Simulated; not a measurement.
# SnSe2: a relaxation

The task, for SnSe2: relax the bulk.

The COD entry's cell or inner coordinates are ideal or old and differ from later refinements, so a difference from it is no clean test against experiment.

Program: an electronic-structure code. Level of theory: DFT PBE, scalar-relativistic, plane waves, PAW. These are calculated values, not measurements.

**Experimental background.**

A printed reference work, data compilation reports, for a bulk crystal of SnSe2: lattice constant a 3.811 Å.

“Spacing Dependent and Doping Independent Superconductivity in Intercalated 1T Two Dimensional SnSe2”, 2019, arxiv:1903.08036 reports, for a powder of SnSe2: lattice constant c 6.137 Å.

The runs below are set against these values where they give the same quantity.

### Step 1. The system as given

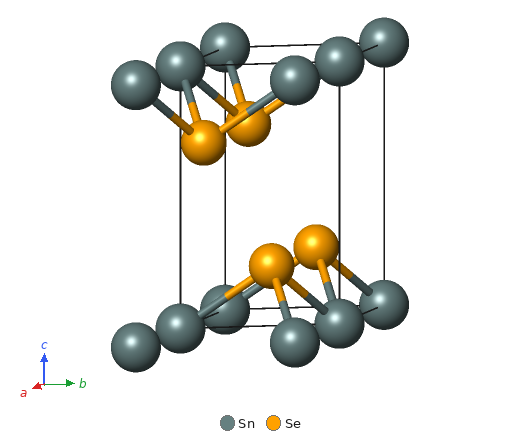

The starting structure, seen slightly off an axis (tin teal, selenium orange). 2×1×1 cells are drawn. Atoms on the faces are drawn again on the opposite ones.

Coordinates:

```xyz
3
Lattice="3.8110 0.0000 0.0000 -1.9055 3.3004 0.0000 0.0000 0.0000 6.1370" Properties=species:S:1:pos:R:3 pbc="T T T"
Sn    0.0000    0.0000    0.0000
Se    0.0000    2.2003    1.5342
Se    1.9055    1.1001    4.6027
```

Source of the structure: the Crystallography Open Database.

### Step 2. Probe: one point at the start

Input file input.yaml:

```yaml
crystal:
  lattice:
    - [3.8109987816, 0.0, 0.0]
    - [-1.9054993908, 3.3004217586, 0.0]
    - [0.0, 0.0, 6.137]
  atoms:
    - { symbol: Sn, position: [0.0, 0.0, 0.0] }
    - { symbol: Se, position: [0.3333333333, 0.6666666667, 0.25] }
    - { symbol: Se, position: [0.6666666667, 0.3333333333, 0.75] }
basis:
  ecutwfc: 420
kpoints:
  mp_grid: { grid: [6, 6, 4] }
hamiltonian:
  xc: pbe
scf:
  occupations: { method: gaussian, width: 0.1 }
output:
  forces: true
  stress: true
  eigenvalues: true
```

Command:

```console
dft run input.yaml --threads 1 --pin off --max-ram 2560MiB --backend cpu --events-out ev --progress --plain --runs-dir out
```

Output (excerpt; [...] marks lines left out):

```text
[...]
SCF converged after 6 iterations
Free energy (F): -16963.273501 eV
[...]
E sigma→0 (E₀):  -16963.273501 eV
Fermi energy:    8.502271 eV
[...]
--- Forces (eV/Å), atoms counted from 1 ---
  atom   1  Sn    -0.00000000    -0.00000000     0.00000000
  atom   2  Se     0.00000000     0.00000000     0.71074605
  atom   3  Se    -0.00000000    -0.00000000    -0.71074605
[...]
--- Stress (GPa, compression-positive) ---
        4.918736      -0.000000       0.000000
        0.000000       4.918736       0.000000
        0.000000       0.000000       6.091905
  P = ⅓ Tr σ = 5.3098 GPa (53.098 kbar)
--- Band table (eV; the first three rows and the last of 24) ---
[...]
```

It took 6.4 s on 1 thread of Intel Xeon at 2.50GHz (Skylake/Cascade Lake), shared host; peak memory 0.38 GiB.

Read-out: pressure 5.3 GPa, largest force 0.71 eV/Å, gap on this mesh 0.83 eV. With stress or forces this large, a rough relaxation on a coarse mesh goes ahead of the careful one.

(Part 1 of 3 ends here.)
